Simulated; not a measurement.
# YbSe (Fm-3m): from the first guess to the electronic structure

Task: find the zero-pressure cell of YbSe (Fm-3m) and describe its electrons.

Program: an electronic-structure code. Level of theory: DFT PBE+U (U_eff = 6 eV on Yb 4f), scalar-relativistic, plane waves, PAW. These are calculated values, not measurements.

**Experimental background.**

A printed reference work, data compilation, original work of 1974 reports, for a bulk crystal of YbSe: lattice constant a 5.934 ± 0.001 Å.

The runs below are set against these values where they give the same quantity.

## 1. The structure to begin with

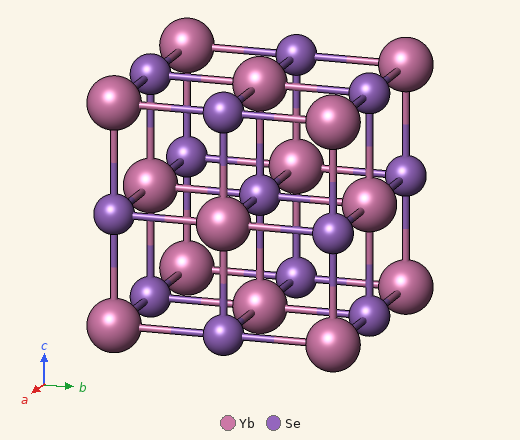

The starting structure, seen slightly off an axis (ytterbium pink, selenium purple). Atoms on the faces are drawn again on the opposite ones. The cell drawn here is the conventional one.

Structure file:

```xyz
2
Lattice="0.0000 2.9335 2.9335 2.9335 0.0000 2.9335 2.9335 2.9335 0.0000" Properties=species:S:1:pos:R:3 pbc="T T T"
Yb    0.0000    0.0000    0.0000
Se    2.9335    2.9335    2.9335
```

## 2. The first run

File input.yaml:

```yaml
crystal:
  lattice:
    - [0.0, 2.9335, 2.9335]
    - [2.9335, 0.0, 2.9335]
    - [2.9335, 2.9335, 0.0]
  atoms:
    - { symbol: Yb, position: [0.0, 0.0, 0.0] }
    - { symbol: Se, position: [0.5, 0.5, 0.5] }
basis:
  ecutwfc: 420
  ecutrho_ratio: 4
kpoints:
  mp_grid: { grid: [10, 10, 10] }
hamiltonian:
  xc: pbe
  hubbard: { sites: [{ species: Yb, l: f, u_eff: 6.0 }] }
scf:
  occupations: { method: gaussian, width: 0.05 }
output:
  forces: true
  stress: true
  eigenvalues: true
  populations: true
  hubbard: { sites: [{ species: Yb, l: f }] }
```

On the command line:

```bash
> dft run input.yaml --threads 2 --pin off --max-ram 5120MiB --backend cpu --events-out ev --progress --plain --runs-dir out
```

Standard output, shortened:

```text
Warning: RAYON_NUM_THREADS=2 ignored (pool sized by the plan → 2); use --threads N
Yb: projections on atomic orbitals take those of the free atom [Kr 4d10] 4f14 5s2 5p6 5d0 6s2, of charge +0.00 (hamiltonian.pseudopotentials.projection_atoms); the dataset's partial waves leave at most 1.5e-4 of an orbital's norm unspanned inside its sphere
Se: projections on atomic orbitals take those of the free atom [Ar] 3d10 4s2 4p4, of charge +0.00 (hamiltonian.pseudopotentials.projection_atoms); the dataset's partial waves leave at most 2.3e-6 of an orbital's norm unspanned inside its sphere
[...]
Pseudopotentials: kind: paw
Pseudopotential: Yb, paw, valence charge 24, recommended cutoff 420 eV (normal), Yb.paw
Pseudopotential: Se, paw, valence charge 16, recommended cutoff 420 eV (normal), Se.paw
Functional definition: PBE
[...]
Crystal: 2 atoms, lattice volume = 50.488 Å³
Basis set: ecut = 420 eV, 965 PW (Γ), exchange–correlation on 60×60×60 points (8 copies of the dense FFT grid, shifted against one another)
Bands: 24, of which v1, the nominal top of the filled ones, is band 20 counted from 1 (19 counted from 0)
Symmetry: 48 space group operations
Space group: Fm-3m (ITA 225), of the structure as read, at distance tolerance 3.7e-5 Å
k-points: 47 of 1000
[...]
SCF iter   1: F=—  HF=-19267.941936 eV  |F-HF|=—  |Δ(HF+E_count)|=         —  Δρ=4.70e-2  dr2=1.09e0  ethr=2.73e-3  ⟨swp⟩=1.0  Hψ=6322  notcnv=0
[...]
SCF iter   8: F=-19267.702257 eV  HF=-19267.702257 eV  |F-HF|=3.72e-9  |Δ(HF+E_count)|=   3.85e-7  Δρ=3.67e-6  dr2=3.70e-9  ethr=2.50e-10  ⟨swp⟩=6.4  Hψ=7321  notcnv=0
[...]
SCF converged after 8 iterations
Free energy (F): -19267.702257 eV
[...]
E sigma→0 (E₀):  -19267.702257 eV
Fermi energy:    11.784284 eV
[...]
--- Forces (eV/Å), atoms counted from 1 ---
  atom   1  Yb    -0.00000000    -0.00000000     0.00000000
  atom   2  Se    -0.00000000     0.00000000    -0.00000000
[...]
--- Stress (GPa, compression-positive) ---
        2.673864       0.000000      -0.000000
        0.000000       2.673864       0.000000
       -0.000000       0.000000       2.673864
  P = ⅓ Tr σ = 2.6739 GPa (26.739 kbar)
--- Band table (eV; the first three rows and the last of 47) ---
  k-point 0: bands = ["-38.2131", "-35.5115", "-35.5115", "-35.5050", "-35.5050", "-35.5050", "-10.7467", "-10.7467", "-10.7467", "-1.6132", "9.5942", "9.5942", "9.5942", "10.3317", "10.4548", "10.4548", "10.4548", "11.3151", "11.3151", "11.3151", "13.4238", "14.3817", "14.3817", "14.3817"]
[...]
Occupation matrices written to <dir>
--- Löwdin populations: 2 sites ---
  site symbol       q [e]
     0     Yb     23.8330
     1     Se     16.1336
  spilling = 0.000834 (of n_electrons = 40.000000)
--- Occupation matrices: 1 shell (run DFT+U table (all-electron-ortho-atomic); ε = 7.36e-4) ---
  Yb0 f_4F: site group Oh (m-3m)
  Yb0 f_4F -      Tr n = 6.9791  λ = 0.996 0.996 0.996 0.998 0.998 0.998 0.998  [3× z3 0.33 (T1u 1.00) T1u(1.00) | 4× z(x2-y2) 0.25 (T2u 0.75) T2u(0.75)]
  Tr n, λ and their labels are of the run-group-symmetrised matrices; stabiliser: 96 of 96 elements of G0×{1,Θ} (closed), max defect 5.8e-15 at τ = 1.6e-4
```

It took 3.7 s on 2 threads of Arm Neoverse V1, shared host; peak memory 0.38 GiB.

Read off: volume 25.244 Å³/atom, pressure 2.67 GPa, gap on the mesh 0.94 eV.

## 3. Next volume: 25.694 Å³/atom

Edit input.yaml of step 2 so:

```diff
@@ -2,5 +2,5 @@
   lattice:
-    - [0.0, 2.9335, 2.9335]
-    - [2.9335, 0.0, 2.9335]
-    - [2.9335, 2.9335, 0.0]
+    - [0.0, 2.9508280658, 2.9508280658]
+    - [2.9508280658, 0.0, 2.9508280658]
+    - [2.9508280658, 2.9508280658, 0.0]
   atoms:
```

On the command line:

```bash
> dft run input.yaml --threads 2 --pin off --max-ram 5120MiB --backend cpu --events-out ev --progress --plain --runs-dir out
```

Standard output, shortened:

```text
Warning: RAYON_NUM_THREADS=2 ignored (pool sized by the plan → 2); use --threads N
Yb: projections on atomic orbitals take those of the free atom [Kr 4d10] 4f14 5s2 5p6 5d0 6s2, of charge +0.00 (hamiltonian.pseudopotentials.projection_atoms); the dataset's partial waves leave at most 1.5e-4 of an orbital's norm unspanned inside its sphere
Se: projections on atomic orbitals take those of the free atom [Ar] 3d10 4s2 4p4, of charge +0.00 (hamiltonian.pseudopotentials.projection_atoms); the dataset's partial waves leave at most 2.3e-6 of an orbital's norm unspanned inside its sphere
[...]
[... 4 set-up lines as earlier in the session ...]
[...]
Crystal: 2 atoms, lattice volume = 51.388 Å³
[...]
--- Forces (eV/Å), atoms counted from 1 ---
  atom   1  Yb    -0.00000000     0.00000000    -0.00000000
  atom   2  Se    -0.00000000    -0.00000000     0.00000000
[...]
--- Stress (GPa, compression-positive) ---
        1.677978       0.000000       0.000000
        0.000000       1.677978       0.000000
       -0.000000       0.000000       1.677978
  P = ⅓ Tr σ = 1.6780 GPa (16.780 kbar)
--- Band table (eV; the first three rows and the last of 47) ---
[... band rows left out ...]
[...]
Occupation matrices written to <dir>
--- Löwdin populations: 2 sites ---
  site symbol       q [e]
     0     Yb     23.8143
     1     Se     16.1520
  spilling = 0.000842 (of n_electrons = 40.000000)
--- Occupation matrices: 1 shell (run DFT+U table (all-electron-ortho-atomic); ε = 3.61e-4) ---
  Yb0 f_4F: site group Oh (m-3m)
  Yb0 f_4F -      Tr n = 6.9804  λ = 0.996 0.996 0.996 0.998 0.998 0.998 0.998  [3× z3 0.33 (T1u 1.00) T1u(1.00) | 4× z(x2-y2) 0.25 (T2u 0.75) T2u(0.75)]
  Tr n, λ and their labels are of the run-group-symmetrised matrices; stabiliser: 96 of 96 elements of G0×{1,Θ} (closed), max defect 5.6e-15 at τ = 7.7e-5
```

Wall time 4.1 s (2 threads of Arm Neoverse V1, shared host); peak memory 0.38 GiB.

Read off: volume 25.694 Å³/atom, pressure 1.68 GPa, gap on the mesh 1.03 eV.

## 4. Stepping to 26.566 Å³/atom

Edit input.yaml of step 3 so:

```diff
@@ -2,5 +2,5 @@
   lattice:
-    - [0.0, 2.9508280658, 2.9508280658]
-    - [2.9508280658, 0.0, 2.9508280658]
-    - [2.9508280658, 2.9508280658, 0.0]
+    - [0.0, 2.9838348263, 2.9838348263]
+    - [2.9838348263, 0.0, 2.9838348263]
+    - [2.9838348263, 2.9838348263, 0.0]
   atoms:
```

On the command line:

```bash
> dft run input.yaml --threads 2 --pin off --max-ram 5120MiB --backend cpu --events-out ev --progress --plain --runs-dir out
```

Standard output, shortened:

```text
Warning: RAYON_NUM_THREADS=2 ignored (pool sized by the plan → 2); use --threads N
Yb: projections on atomic orbitals take those of the free atom [Kr 4d10] 4f14 5s2 5p6 5d0 6s2, of charge +0.00 (hamiltonian.pseudopotentials.projection_atoms); the dataset's partial waves leave at most 1.5e-4 of an orbital's norm unspanned inside its sphere
Se: projections on atomic orbitals take those of the free atom [Ar] 3d10 4s2 4p4, of charge +0.00 (hamiltonian.pseudopotentials.projection_atoms); the dataset's partial waves leave at most 2.3e-6 of an orbital's norm unspanned inside its sphere
[...]
[... 4 set-up lines as earlier in the session ...]
[...]
Crystal: 2 atoms, lattice volume = 53.132 Å³
[...]
--- Forces (eV/Å), atoms counted from 1 ---
  atom   1  Yb    -0.00000000     0.00000000     0.00000000
  atom   2  Se     0.00000000    -0.00000000    -0.00000000
[...]
--- Stress (GPa, compression-positive) ---
       -0.021166       0.000000       0.000000
        0.000000      -0.021166       0.000000
       -0.000000       0.000000      -0.021166
  P = ⅓ Tr σ = -0.0212 GPa (-0.212 kbar)
--- Band table (eV; the first three rows and the last of 47) ---
[... band rows left out ...]
[...]
Occupation matrices written to <dir>
--- Löwdin populations: 2 sites ---
  site symbol       q [e]
     0     Yb     23.7800
     1     Se     16.1856
  spilling = 0.000860 (of n_electrons = 40.000000)
--- Occupation matrices: 1 shell (run DFT+U table (all-electron-ortho-atomic); ε = 5.03e-4) ---
  Yb0 f_4F: site group Oh (m-3m)
  Yb0 f_4F -      Tr n = 6.9828  λ = 0.997 0.997 0.997 0.998 0.998 0.998 0.998  [3× z3 0.33 (T1u 1.00) T1u(1.00) | 4× z(x2-y2) 0.25 (T2u 0.75) T2u(0.75)]
  Tr n, λ and their labels are of the run-group-symmetrised matrices; stabiliser: 96 of 96 elements of G0×{1,Θ} (closed), max defect 5.3e-15 at τ = 1.1e-4
```

It took 3.7 s on 2 threads of Arm Neoverse V1, shared host; peak memory 0.41 GiB.

Read off: volume 26.566 Å³/atom, pressure -0.02 GPa, gap on the mesh 1.19 eV.

## 5. The way to zero pressure

```tsv
step	level	mesh	relaxed	volume (Å³/atom)	pressure (GPa)
2	PBE+U	10×10×10	nothing	25.244	2.67
3	PBE+U	10×10×10	nothing	25.694	1.68
4	PBE+U	10×10×10	nothing	26.566	-0.02
```

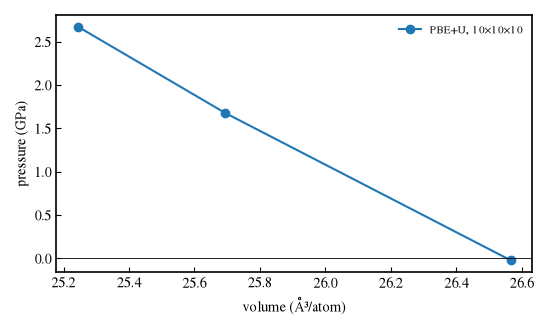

Pressure against volume, run by run.

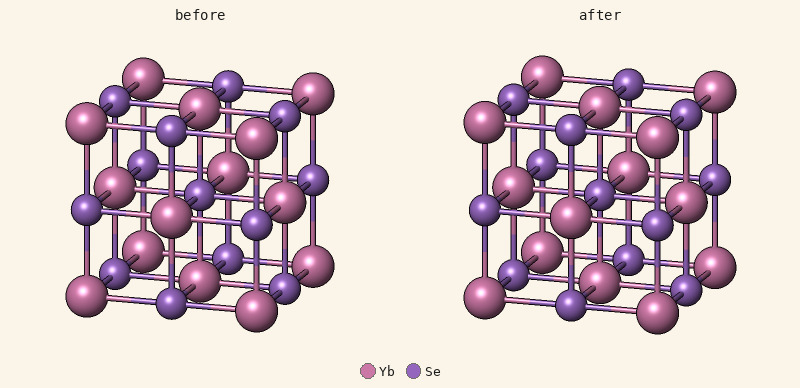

The structure before (left) and after (right), at one scale. Drawn in the start's conventional cell.

How the cell compares, before and after:

| cell as typed | before | after | change |
| --- | --- | --- | --- |
| a (Å) | 4.149 | 4.220 | +1.7 % |
| b (Å) | 4.149 | 4.220 | +1.7 % |
| c (Å) | 4.149 | 4.220 | +1.7 % |
| volume (Å³/atom) | 25.244 | 26.566 | +5.2 % |
| shortest distance (Å) | 2.933 | 2.984 | +1.7 % |
| space group | Fm-3m | Fm-3m | same |

(Part 1 of 2 ends here.)
